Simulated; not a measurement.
**An interface of Au on ZnSe**

This session takes ZnSe and sets out to find the bulk's equilibrium cell, relax bulk Au, strain Au to the base's plane, then build the interface, and read its line-up and energy.

Program: an electronic-structure code. Level of theory: DFT PBE, scalar-relativistic, plane waves, PAW. These are calculated values, not measurements.

**The experiment to reproduce.**

A printed reference work, data compilation reports, for a bulk crystal of ZnSe at 300 K: lattice constant a 5.6685 ± 0.0004 Å.

How close the calculation comes is told below.

## Step 1: The structure to begin with

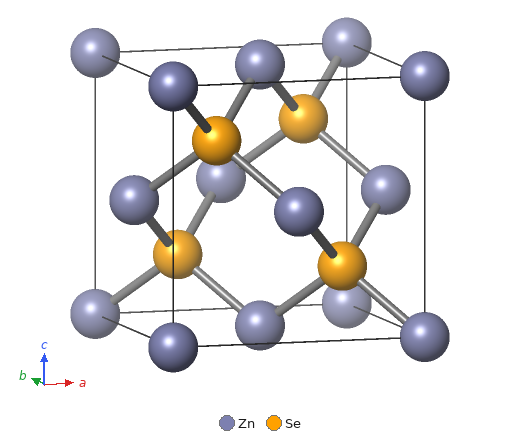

The starting structure, seen slightly off an axis (zinc blue, selenium orange). Atoms on the faces are drawn again on the opposite ones. The cell drawn here is the conventional one.

Structure file:

```xyz
2
Lattice="0.0000 2.8324 2.8324 2.8324 0.0000 2.8324 2.8324 2.8324 0.0000" Properties=species:S:1:pos:R:3 pbc="T T T"
Zn    0.0000    0.0000    0.0000
Se    1.4162    1.4162    1.4162
```

Source of the structure: the Materials Project (structure only).

## Step 2: A first look at the start

input.yaml reads:

```yaml
crystal:
  lattice:
    - [0.0, 2.83244254, 2.83244254]
    - [2.83244254, 0.0, 2.83244254]
    - [2.83244254, 2.83244254, 0.0]
  atoms:
    - { symbol: Zn, position: [0.0, 0.0, 0.0] }
    - { symbol: Se, position: [0.25, 0.25, 0.25] }
basis:
  ecutwfc: 420
kpoints:
  mp_grid: { grid: [6, 6, 6] }
hamiltonian:
  xc: pbe
scf:
  occupations: { method: gaussian, width: 0.1 }
output:
  forces: true
  stress: true
  eigenvalues: true
```

Command:

```bash
$ dft run input.yaml --threads 4 --pin off --max-ram 8192MiB --backend cpu --events-out ev --progress --plain --runs-dir out
```

Standard output:

```text
Warning: RAYON_NUM_THREADS=4 ignored (pool sized by the plan → 4); use --threads N
Engine: dft, aarch64-unknown-linux-gnu
Pseudopotentials: kind: paw
Pseudopotential: Zn, paw, valence charge 12, recommended cutoff 420 eV (normal), Zn.paw
Pseudopotential: Se, paw, valence charge 16, recommended cutoff 420 eV (normal), Se.paw
Functional definition: PBE
  parameter kappa = 0.804
  parameter beta = 0.06672455060314922
  exchange = pbe_x(kappa = kappa, mu = beta*pi^2/3)
  correlation = pbe_c(beta = beta)
Crystal: 2 atoms, lattice volume = 45.448 Å³
Basis set: ecut = 420 eV, 893 PW (Γ), exchange–correlation on 54×54×54 points (8 copies of the dense FFT grid, shifted against one another)
Bands: 18, of which v1, the nominal top of the filled ones, is band 14 counted from 1 (13 counted from 0)
Symmetry: 24 space group operations
Space group: F-43m (ITA 216), of the structure as read, at distance tolerance 3.6e-5 Å
k-points: 16 of 216 (time reversal used)
Non-local potential: Zn, projectors of the file, l = 0: 2, l = 1: 2, l = 2: 3, l = 3: 1
Non-local potential: Se, projectors of the file, l = 0: 2, l = 1: 2, l = 2: 3, l = 3: 1
PAW form: soft (Blöchl's): semilocal exchange-correlation on the pseudo side does not see the compensation charge
PAW one-centre angular grid: Zn, 590 points (default); XC on 64 Gauss nodes
PAW one-centre angular grid: Se, 590 points (default); XC on 64 Gauss nodes
Initial density: superposition of atomic densities (neutral atoms: chi_scale 0, normalization atom), corrected by the library's trained network
Initial wavefunctions: pseudopotential atomic-orbital guess
Functional: x = pbe(κ = 0.804, μ = 0.2195149727645171), c = pbe(β = 0.06672455060314922)
SCF iter   1: F=—  HF=-8789.520255 eV  |F-HF|=—  |Δ(HF+E_count)|=         —  Δρ=6.51e-4  dr2=2.62e-4  ethr=1.77e-3  ⟨swp⟩=5.2  Hψ=1441  notcnv=0
preconditioner: auto → none  [insulator: Δε(μ)=1.287 eV  Ē_g=11.925 eV  σ=0.100 eV  W_gap=1.00  n_scr=14 (ndim 8)  ℏωp=23.4 eV  f_vac=0.121  D(μ)=0.00/eV (n_scr^D=0)  ε∞_Penn≈4.8]
SCF iter   2: F=—  HF=-8789.520168 eV  |F-HF|=—  |Δ(HF+E_count)|=   8.72e-5  Δρ=3.21e-4  dr2=2.55e-5  ethr=9.37e-7  ⟨swp⟩=2.0  Hψ=640  notcnv=0
SCF iter   3: F=—  HF=-8789.520182 eV  |F-HF|=—  |Δ(HF+E_count)|=   1.48e-5  Δρ=1.45e-4  dr2=4.44e-6  ethr=9.09e-8  ⟨swp⟩=2.2  Hψ=483  notcnv=0
SCF iter   4: F=—  HF=-8789.520185 eV  |F-HF|=—  |Δ(HF+E_count)|=   2.21e-6  Δρ=6.66e-5  dr2=7.14e-7  ethr=1.58e-8  ⟨swp⟩=2.0  Hψ=416  notcnv=0
SCF iter   5: F=—  HF=-8789.520187 eV  |F-HF|=—  |Δ(HF+E_count)|=   2.77e-6  Δρ=1.99e-5  dr2=1.90e-7  ethr=2.55e-9  ⟨swp⟩=2.0  Hψ=512  notcnv=0
SCF iter   6: F=-8789.520188 eV  HF=-8789.520188 eV  |F-HF|=9.27e-9  |Δ(HF+E_count)|=   1.84e-7  Δρ=3.79e-6  dr2=4.55e-9  ethr=3.57e-10  ⟨swp⟩=5.7  Hψ=1355  notcnv=0
SCF 1 converged in 6 iterations: F = -8789.520188 eV  dr2 = 4.55e-9
SCF converged after 6 iterations
Free energy (F): -8789.520188 eV
Harris-Foulkes:  -8789.520188 eV  (|F-HF|=9.27e-9)
Internal energy: -8789.520188 eV  (E = F + TS)
E sigma→0 (E₀):  -8789.520188 eV
Fermi energy:    7.452005 eV
--- Per-component energies (eV) ---
  E_band       = -380.897493
  E_kinetic    = 250.209462
  E_local      = -4388.882407  (includes V_loc(G=0)·N_el)
  E_nonlocal   = 18.349272
  E_hartree    = 2033.920559
  E_xc         = -241.540260
  E_vxc        = -150.342043  (∫ρ·V_xc dr)
  E_paw        = -3739.329052  (= ΣΔE_a)
  E_vpaw       = -178.071307  (= ΣTr[D̂ρ^β])
  E_aug_tail   = -0.000894  (compensation charges beyond the density's cutoff)
  E_ewald      = -2722.246869
  E_smearing   = -0.000000  (= −TS)
  E_closure    = -0.000000  (closes the sum)
  Σ components = -8789.520188   (vs F -8789.520188, Δ=0.00e0)
--- Forces (eV/Å), atoms counted from 1 ---
  atom   1  Zn     0.00000000     0.00000000     0.00000000
  atom   2  Se    -0.00000000     0.00000000     0.00000000
  max |Σ_I F_I| component: 1.39e-16 eV/Å
--- Stress (GPa, compression-positive) ---
        2.221882      -0.000000      -0.000000
       -0.000000       2.221882       0.000000
        0.000000       0.000000       2.221882
  P = ⅓ Tr σ = 2.2219 GPa (22.219 kbar)
--- Band table (eV; the first three rows and the last of 16) ---
  k-point 0: bands = ["-40.0477", "-40.0477", "-40.0477", "-40.0432", "-40.0432", "-6.4695", "0.2545", "0.2545", "0.2545", "0.6268", "0.6268", "6.8016", "6.8016", "6.8016", "8.0940", "12.6094", "12.6094", "12.6094"]
  k-point 1: bands = ["-40.0477", "-40.0476", "-40.0476", "-40.0432", "-40.0432", "-6.2946", "0.2707", "0.2812", "0.2812", "0.6250", "0.6250", "4.8952", "6.5484", "6.5484", "9.3557", "12.6776", "13.0123", "13.0123"]
  k-point 2: bands = ["-40.0476", "-40.0475", "-40.0475", "-40.0432", "-40.0432", "-5.9019", "0.3261", "0.3261", "0.4249", "0.6333", "0.6333", "2.7403", "6.1197", "6.1197", "9.4847", "13.2844", "13.2844", "14.3743"]
  k-point 15: bands = ["-40.0477", "-40.0474", "-40.0473", "-40.0433", "-40.0431", "-5.4049", "0.3523", "0.4723", "0.5452", "0.6410", "0.8982", "2.0909", "4.1719", "4.2427", "11.2702", "11.6130", "15.0740", "15.4107"]
```

Wall time 1 s (4 threads of Arm Neoverse N1, shared host); peak memory 0.32 GiB.

Read-out: pressure 2.2 GPa, largest force 0.00 eV/Å, gap on this mesh 1.29 eV. By this gap the next run takes a mesh of 8×8×8 and a smearing of 0.02 eV.

## Step 3: Relaxing cell and atoms

input.yaml: that of step 2 with these lines changed.

```diff
@@ -11,3 +11,3 @@
 kpoints:
-  mp_grid: { grid: [6, 6, 6] }
+  mp_grid: { grid: [8, 8, 8] }
 hamiltonian:
@@ -15,3 +15,3 @@
 scf:
-  occupations: { method: gaussian, width: 0.1 }
+  occupations: { method: gaussian, width: 0.02 }
 output:
@@ -20 +20,6 @@
   eigenvalues: true
+relax:
+  adjacent_minimum: "off"
+  f_tol: 0.005
+  max_steps: 80
+  cell: { stress_tol: 0.05 }
```

Command:

```bash
$ dft run input.yaml --threads 4 --pin off --max-ram 8192MiB --backend cpu --events-out ev --progress --plain --runs-dir out
```

Standard output:

```text
Warning: RAYON_NUM_THREADS=4 ignored (pool sized by the plan → 4); use --threads N
Engine: dft, aarch64-unknown-linux-gnu
Pseudopotentials: kind: paw
Pseudopotential: Zn, paw, valence charge 12, recommended cutoff 420 eV (normal), Zn.paw
Pseudopotential: Se, paw, valence charge 16, recommended cutoff 420 eV (normal), Se.paw
Functional definition: PBE
  parameter kappa = 0.804
  parameter beta = 0.06672455060314922
  exchange = pbe_x(kappa = kappa, mu = beta*pi^2/3)
  correlation = pbe_c(beta = beta)
Crystal: 2 atoms, lattice volume = 45.448 Å³
Basis set: ecut = 420 eV, 893 PW (Γ), exchange–correlation on 54×54×54 points (8 copies of the dense FFT grid, shifted against one another)
Bands: 18, of which v1, the nominal top of the filled ones, is band 14 counted from 1 (13 counted from 0)
Symmetry: 24 space group operations
Space group: F-43m (ITA 216), of the structure as read, at distance tolerance 3.6e-5 Å
k-points: 29 of 512 (time reversal used)
Non-local potential: Zn, projectors of the file, l = 0: 2, l = 1: 2, l = 2: 3, l = 3: 1
Non-local potential: Se, projectors of the file, l = 0: 2, l = 1: 2, l = 2: 3, l = 3: 1
PAW form: soft (Blöchl's): semilocal exchange-correlation on the pseudo side does not see the compensation charge
PAW one-centre angular grid: Zn, 590 points (default); XC on 64 Gauss nodes
PAW one-centre angular grid: Se, 590 points (default); XC on 64 Gauss nodes
Initial density: superposition of atomic densities (neutral atoms: chi_scale 0, normalization atom), corrected by the library's trained network
Initial wavefunctions: pseudopotential atomic-orbital guess
Functional: x = pbe(κ = 0.804, μ = 0.2195149727645171), c = pbe(β = 0.06672455060314922)
SCF iter   1: F=—  HF=-8789.525558 eV  |F-HF|=—  |Δ(HF+E_count)|=         —  Δρ=7.88e-4  dr2=4.18e-4  ethr=1.77e-3  ⟨swp⟩=5.9  Hψ=2672  notcnv=0
preconditioner: auto → none  [insulator: Δε(μ)=1.286 eV  Ē_g=11.926 eV  σ=0.020 eV  W_gap=1.00  n_scr=14 (ndim 8)  ℏωp=23.4 eV  f_vac=0.121  D(μ)=0.00/eV (n_scr^D=0)  ε∞_Penn≈4.8]
SCF iter   2: F=—  HF=-8789.525354 eV  |F-HF|=—  |Δ(HF+E_count)|=   2.04e-4  Δρ=3.94e-4  dr2=3.71e-5  ethr=1.49e-6  ⟨swp⟩=2.1  Hψ=1255  notcnv=0
SCF iter   3: F=—  HF=-8789.525370 eV  |F-HF|=—  |Δ(HF+E_count)|=   1.63e-5  Δρ=1.69e-4  dr2=7.11e-6  ethr=1.32e-7  ⟨swp⟩=2.0  Hψ=825  notcnv=0
SCF iter   4: F=—  HF=-8789.525371 eV  |F-HF|=—  |Δ(HF+E_count)|=   1.45e-6  Δρ=7.65e-5  dr2=9.92e-7  ethr=2.54e-8  ⟨swp⟩=2.0  Hψ=754  notcnv=0
SCF iter   5: F=—  HF=-8789.525375 eV  |F-HF|=—  |Δ(HF+E_count)|=   3.56e-6  Δρ=1.68e-5  dr2=1.99e-7  ethr=3.54e-9  ⟨swp⟩=2.0  Hψ=928  notcnv=0
SCF iter   6: F=-8789.525375 eV  HF=-8789.525375 eV  |F-HF|=6.39e-9  |Δ(HF+E_count)|=   1.67e-8  Δρ=3.95e-6  dr2=6.04e-9  ethr=3.57e-10  ⟨swp⟩=5.7  Hψ=2433  notcnv=0
SCF 1 converged in 6 iterations: F = -8789.525375 eV  dr2 = 6.04e-9
relax step   1: F+E_penalty+E_count = -8789.52537487 eV  Δ(F+E_penalty+E_count) = +0.000e0 eV  max|allowed force component| = 1.295e-16 eV/Å  Δτ_max = 0.0000 Å  P = +2.199 GPa  Ω = 45.448 Å³  (6 SCF iters, dr2 threshold 1.00e-7 eV, accepted)
Crystal: 2 atoms, lattice volume = 46.654 Å³
Basis set: ecut = 420 eV, 941 PW (Γ), exchange–correlation on 54×54×54 points (8 copies of the dense FFT grid, shifted against one another)
Initial density: handed on by an earlier stage of this run
Initial wavefunctions: those handed on with the density
iter 1 solved again at ethr=1.36e-6 eV; its pass at ethr=3.10e-3 eV (dr2=3.80e-4 eV) is discarded
SCF iter   1: F=—  HF=-8789.535247 eV  |F-HF|=—  |Δ(HF+E_count)|=         —  Δρ=8.24e-4  dr2=3.95e-4  ethr=1.36e-6  ⟨swp⟩=2.1  Hψ=3265  notcnv=0
preconditioner: auto → none  [insulator: Δε(μ)=1.196 eV  Ē_g=11.782 eV  σ=0.020 eV  W_gap=1.00  n_scr=14 (ndim 8)  ℏωp=23.1 eV  f_vac=0.127  D(μ)=0.00/eV (n_scr^D=0)  ε∞_Penn≈4.8]
SCF iter   2: F=—  HF=-8789.535201 eV  |F-HF|=—  |Δ(HF+E_count)|=   4.58e-5  Δρ=5.59e-4  dr2=8.61e-5  ethr=1.36e-6  ⟨swp⟩=2.0  Hψ=804  notcnv=0
SCF iter   3: F=—  HF=-8789.535203 eV  |F-HF|=—  |Δ(HF+E_count)|=   1.97e-6  Δρ=1.97e-4  dr2=2.01e-5  ethr=3.08e-7  ⟨swp⟩=2.0  Hψ=754  notcnv=0
SCF iter   4: F=—  HF=-8789.535198 eV  |F-HF|=—  |Δ(HF+E_count)|=   5.46e-6  Δρ=7.38e-5  dr2=1.31e-6  ethr=7.18e-8  ⟨swp⟩=2.0  Hψ=759  notcnv=0
SCF iter   5: F=-8789.535198 eV  HF=-8789.535198 eV  |F-HF|=1.58e-8  |Δ(HF+E_count)|=   2.18e-7  Δρ=1.07e-5  dr2=6.35e-8  ethr=7.14e-10  ⟨swp⟩=5.8  Hψ=2439  notcnv=0
SCF 2 converged in 5 iterations: F = -8789.535198 eV  dr2 = 6.35e-8
relax step   2: F+E_penalty+E_count = -8789.53519794 eV  Δ(F+E_penalty+E_count) = -9.823e-3 eV  max|allowed force component| = 3.180e-17 eV/Å  Δτ_max = 0.0000 Å  P = +0.555 GPa  Ω = 46.654 Å³  energy of the carried Pulay correction = -4.026e-4 eV  (5 SCF iters, dr2 threshold 2.00e-7 eV, accepted)
Crystal: 2 atoms, lattice volume = 47.077 Å³
iter 1 solved again at ethr=2.00e-7 eV; its pass at ethr=3.10e-3 eV (dr2=5.60e-5 eV) is discarded
SCF iter   1: F=—  HF=-8789.535840 eV  |F-HF|=—  |Δ(HF+E_count)|=         —  Δρ=2.76e-4  dr2=4.63e-5  ethr=2.00e-7  ⟨swp⟩=2.3  Hψ=3166  notcnv=0
preconditioner: auto → none  [insulator: Δε(μ)=1.157 eV  Ē_g=11.746 eV  σ=0.020 eV  W_gap=1.00  n_scr=14 (ndim 8)  ℏωp=23.0 eV  f_vac=0.127  D(μ)=0.00/eV (n_scr^D=0)  ε∞_Penn≈4.8]
SCF iter   2: F=—  HF=-8789.535829 eV  |F-HF|=—  |Δ(HF+E_count)|=   1.10e-5  Δρ=1.96e-4  dr2=1.05e-5  ethr=1.65e-7  ⟨swp⟩=2.0  Hψ=745  notcnv=0
SCF iter   3: F=—  HF=-8789.535830 eV  |F-HF|=—  |Δ(HF+E_count)|=   9.55e-7  Δρ=6.47e-5  dr2=2.28e-6  ethr=3.73e-8  ⟨swp⟩=2.0  Hψ=754  notcnv=0
SCF iter   4: F=-8789.535830 eV  HF=-8789.535830 eV  |F-HF|=3.59e-8  |Δ(HF+E_count)|=   3.65e-7  Δρ=2.46e-5  dr2=1.47e-7  ethr=7.14e-10  ⟨swp⟩=3.4  Hψ=2230  notcnv=0
SCF 3 converged in 4 iterations: F = -8789.535830 eV  dr2 = 1.47e-7
relax step   3: F+E_penalty+E_count = -8789.53582994 eV  Δ(F+E_penalty+E_count) = -6.320e-4 eV  max|allowed force component| = 2.949e-17 eV/Å  Δτ_max = 0.0000 Å  P = +0.034 GPa  Ω = 47.077 Å³  energy of the carried Pulay correction = -5.410e-4 eV  (4 SCF iters, dr2 threshold 2.00e-7 eV, accepted)
Basis set: ecut = 420 eV, 941 PW (Γ), exchange–correlation on 60×60×60 points (8 copies of the dense FFT grid, shifted against one another)
Initial wavefunctions: pseudopotential atomic-orbital guess (no wavefunctions were taken with the density)
iter 1 solved again at ethr=1.16e-7 eV; its pass at ethr=3.10e-3 eV (dr2=3.25e-5 eV) is discarded
SCF iter   1: F=—  HF=-8789.528138 eV  |F-HF|=—  |Δ(HF+E_count)|=         —  Δρ=7.56e-4  dr2=1.11e-5  ethr=1.16e-7  ⟨swp⟩=2.8  Hψ=3822  notcnv=0
preconditioner: auto → none  [insulator: Δε(μ)=1.160 eV  Ē_g=11.755 eV  σ=0.020 eV  W_gap=1.00  n_scr=14 (ndim 8)  ℏωp=23.0 eV  f_vac=0.127  D(μ)=0.00/eV (n_scr^D=0)  ε∞_Penn≈4.8]
SCF iter   2: F=—  HF=-8789.534255 eV  |F-HF|=—  |Δ(HF+E_count)|=   6.12e-3  Δρ=3.77e-4  dr2=2.48e-6  ethr=3.95e-8  ⟨swp⟩=2.0  Hψ=877  notcnv=0
SCF iter   3: F=—  HF=-8789.535967 eV  |F-HF|=—  |Δ(HF+E_count)|=   1.71e-3  Δρ=1.65e-4  dr2=5.70e-7  ethr=8.87e-9  ⟨swp⟩=2.0  Hψ=807  notcnv=0
SCF iter   4: F=—  HF=-8789.536354 eV  |F-HF|=—  |Δ(HF+E_count)|=   3.87e-4  Δρ=2.27e-5  dr2=4.94e-8  ethr=2.03e-9  ⟨swp⟩=2.0  Hψ=781  notcnv=0
SCF iter   5: F=—  HF=-8789.536360 eV  |F-HF|=—  |Δ(HF+E_count)|=   6.40e-6  Δρ=7.16e-6  dr2=1.54e-8  ethr=1.76e-10  ⟨swp⟩=2.2  Hψ=891  notcnv=0
SCF iter   6: F=—  HF=-8789.536360 eV  |F-HF|=—  |Δ(HF+E_count)|=   2.36e-8  Δρ=2.02e-6  dr2=7.82e-10  ethr=5.52e-11  ⟨swp⟩=2.0  Hψ=754  notcnv=0
SCF iter   7: F=—  HF=-8789.536360 eV  |F-HF|=—  |Δ(HF+E_count)|=   2.93e-8  Δρ=3.35e-7  dr2=3.32e-11  ethr=2.79e-12  ⟨swp⟩=2.0  Hψ=778  notcnv=0
SCF iter   8: F=-8789.536360 eV  HF=-8789.536360 eV  |F-HF|=7.28e-12  |Δ(HF+E_count)|=   1.02e-9  Δρ=9.39e-8  dr2=8.13e-12  ethr=1.00e-12  ⟨swp⟩=5.2  Hψ=2211  notcnv=0
SCF 4 converged in 8 iterations: F = -8789.536360 eV  dr2 = 8.13e-12
relax step   4: F+E_penalty+E_count = -8789.53636023 eV  Δ(F+E_penalty+E_count) = -5.303e-4 eV  max|allowed force component| = 6.650e-17 eV/Å  Δτ_max = 0.0000 Å  P = +0.032 GPa  Ω = 47.077 Å³  stress off target by 3.23e-2 GPa  SCF on the basis re-selected at this cell (its energy is not comparable with the rows above)  (8 SCF iters)
basis re-selected at this cell: Δ(F+E_penalty+E_count) = -5.303e-4 eV, ΔP = -0.001 GPa vs the last step (what re-selecting the basis moved, of the pressure what is left beyond the Pulay correction that the steps carried, after the strain that the cell walked since its last selection, with what the two solves' SCF thresholds leave and, on support functions, any second-order correction that the steps lacked; it is no measure of the basis error at this ecutwfc). The dense FFT grid was sized anew with the basis: this SCF ran on 30×30×30 points, the steps before it on 27×27×27, so part of this shift can come from that change (see relax.cell in the input reference). This SCF's stress stands 3.23e-2 GPa from its target on what of the cell is left free (relax.cell.stress_tol is 5.00e-2 GPa) and its largest allowed force component is 6.65e-17 eV/Å (relax.f_tol is 5.00e-3 eV/Å): within both
SCF converged after 8 iterations
Free energy (F): -8789.536360 eV
Harris-Foulkes:  -8789.536360 eV  (|F-HF|=7.28e-12)
Internal energy: -8789.536360 eV  (E = F + TS)
E sigma→0 (E₀):  -8789.536360 eV
Fermi energy:    6.901388 eV
--- Per-component energies (eV) ---
  E_band       = -391.591455
  E_kinetic    = 249.347900
  E_local      = -4441.493244  (includes V_loc(G=0)·N_el)
  E_nonlocal   = 18.688271
  E_hartree    = 2055.207280
  E_xc         = -241.035453
  E_vxc        = -149.663510  (∫ρ·V_xc dr)
  E_paw        = -3739.765443  (= ΣΔE_a)
  E_vpaw       = -178.884661  (= ΣTr[D̂ρ^β])
  E_aug_tail   = -0.000935  (compensation charges beyond the density's cutoff)
  E_ewald      = -2690.484736
  E_smearing   = -0.000000  (= −TS)
  E_closure    = -0.000000  (closes the sum)
  Σ components = -8789.536360   (vs F -8789.536360, Δ=0.00e0)
--- Forces (eV/Å), atoms counted from 1 ---
  atom   1  Zn    -0.00000000    -0.00000000    -0.00000000
  atom   2  Se     0.00000000     0.00000000     0.00000000
  max |Σ_I F_I| component: 1.08e-16 eV/Å
--- Stress (GPa, compression-positive) ---
        0.032327       0.000000      -0.000000
       -0.000000       0.032327       0.000000
       -0.000000       0.000000       0.032327
  P = ⅓ Tr σ = 0.0323 GPa (0.323 kbar)
--- Band table (eV; the first three rows and the last of 29) ---
  k-point 0: bands = ["-40.4589", "-40.4589", "-40.4589", "-40.4550", "-40.4550", "-6.7271", "-0.0995", "-0.0995", "-0.0995", "0.2415", "0.2415", "6.3239", "6.3239", "6.3239", "7.4785", "12.1430", "12.1430", "12.1430"]
  k-point 1: bands = ["-40.4589", "-40.4588", "-40.4588", "-40.4550", "-40.4550", "-6.6329", "-0.0907", "-0.0848", "-0.0848", "0.2403", "0.2403", "5.0283", "6.1814", "6.1814", "8.4732", "12.0592", "12.3854", "12.3854"]
  k-point 2: bands = ["-40.4588", "-40.4588", "-40.4588", "-40.4550", "-40.4550", "-6.3893", "-0.0526", "-0.0526", "-0.0324", "0.2417", "0.2417", "3.3646", "5.8752", "5.8752", "8.9829", "12.7531", "12.7531", "12.7942"]
  k-point 28: bands = ["-40.4588", "-40.4588", "-40.4586", "-40.4550", "-40.4549", "-5.7421", "0.0155", "0.0905", "0.2138", "0.2155", "0.5153", "1.8032", "3.6996", "3.8172", "11.7196", "11.8073", "13.2178", "14.0402"]
--- Relaxed structure (3 steps of the walk, 3 accepted, 1 SCFs on fresh bases) ---
  F+E_penalty+E_count = -8789.53636023 eV   max|allowed force component| = 6.650e-17 eV/Å   (the final SCF, on the basis selected at the relaxed cell)
  cell:  # Å, volume = 47.0765 Å³
    - [-1.579565330197633e-33, 2.865880535135371, 2.865880535135371]
    - [2.865880535135371, 2.3820864253786885e-33, 2.865880535135371]
    - [2.865880535135371, 2.865880535135371, 5.388355924787086e-33]
  atoms:
    - { symbol: Zn, position: [-5.8221040377453525e-34, 4.802173403395802e-34, 6.898697485114324e-34] }
    - { symbol: Se, position: [0.24999999999999997, 0.24999999999999997, 0.24999999999999997] }
```

Run time: 5.8 s. Hardware: 4 threads of Arm Neoverse N1, shared host; peak memory 0.37 GiB.

The steps of the relaxation:

```csv
step,energy from step 1 (eV/cell),largest force component (eV/Å),pressure (GPa),volume (Å³)
1,0.0000,0.0000,2.20,45.45
2,-0.0098,0.0000,0.56,46.65
3,-0.0105,0.0000,0.03,47.08
4,-0.0110,0.0000,0.03,47.08
```

Step 1 is the start. Step 4 repeats the geometry before it on a plane-wave basis chosen anew for that cell, so its energy need not be comparable with the rows above.

Lengths and angles in the start's conventional setting:

|  | before | after | change |
| --- | --- | --- | --- |
| a (Å) | 5.665 | 5.732 | +1.2 % |
| b (Å) | 5.665 | 5.732 | +1.2 % |
| c (Å) | 5.665 | 5.732 | +1.2 % |
| volume (Å³/atom) | 22.72 | 23.54 | +3.6 % |
| shortest distance (Å) | 2.453 | 2.482 | +1.2 % |
| space group (0.01 Å) | F-43m | F-43m | same |

Forces and stress were held to the start's 24 operations: a distortion of lower symmetry was not tested.

## Step 4: A further run, with the input changed

input.yaml reads:

```yaml
crystal:
  lattice:
    - [0.0, 5.41572925, 5.41572925]
    - [5.41572925, 0.0, 5.41572925]
    - [5.41572925, 5.41572925, 0.0]
  atoms:
    - { symbol: Zn, position: [0.0, 0.0, 0.0] }
    - { symbol: Se, position: [0.25, 0.25, 0.25] }
basis:
  ecutwfc: 420
kpoints:
  mp_grid: { grid: [8, 8, 8] }
hamiltonian:
  xc: pbe
scf:
  occupations: { method: gaussian, width: 0.02 }
  max_iter: 75
output:
  forces: true
  eigenvalues: true
  stress: true
```

Command:

```bash
$ dft run input.yaml --threads 4 --pin off --max-ram 8192MiB --backend cpu --events-out ev --progress --plain --runs-dir out
```

Standard output, cut to the lines that bear on the results:

```text
Warning: RAYON_NUM_THREADS=4 ignored (pool sized by the plan → 4); use --threads N
[...]
Pseudopotentials: kind: paw
Pseudopotential: Zn, paw, valence charge 12, recommended cutoff 420 eV (normal), Zn.paw
Pseudopotential: Se, paw, valence charge 16, recommended cutoff 420 eV (normal), Se.paw
Functional definition: PBE
[...]
Crystal: 2 atoms, lattice volume = 317.688 Å³
[...]
  atom   2  Se    -0.00000000     0.00000000     0.00000000
[...]
--- Stress (GPa, compression-positive) ---
       -0.462583       0.000000      -0.000000
        0.000000      -0.462583       0.000000
       -0.000000       0.000000      -0.462583
  P = ⅓ Tr σ = -0.4626 GPa (-4.626 kbar)
--- Band table (eV; the first three rows and the last of 29) ---
  k-point 0: bands = ["-50.6009", "-50.6009", "-50.6008", "-50.6008", "-50.6008", "-14.8496", "-9.3337", "-9.3337", "-9.3337", "-9.3336", "-9.3336", "-4.8565", "-4.1819", "-4.1819", "-4.1819", "0.5170", "0.5170", "0.5170"]
[...]
```

Wall time 7.3 s (4 threads of Arm Neoverse N1, shared host); peak memory 0.61 GiB.

## Step 5: Can this result be trusted?

This run ends as converged. That alone doesn't make the input a sound one.

A unit slip: numbers in bohr are taken as ångström. The shortest distance in the input is 4.69 Å, between atoms 1 (Zn) and 2 (Se).

Remedy: divide the lengths by 1.8897.

```csv
run,ending,energy change,pressure (GPa),gap (eV),force (eV/Å),cycles,time
step 3,converged,0,0.0,1.15,0.00,-,5.8 s
altered,converged,+2.82 eV/atom,-0.5,0.00,0.00,11,7.3 s
```

Changing the structure moves the energy by +2.82 eV/atom, and the pressure goes from 0.0 to -0.5 GPa and the gap on the mesh closes (it was 1.15 eV).

(Continued in part 2 of 4.)
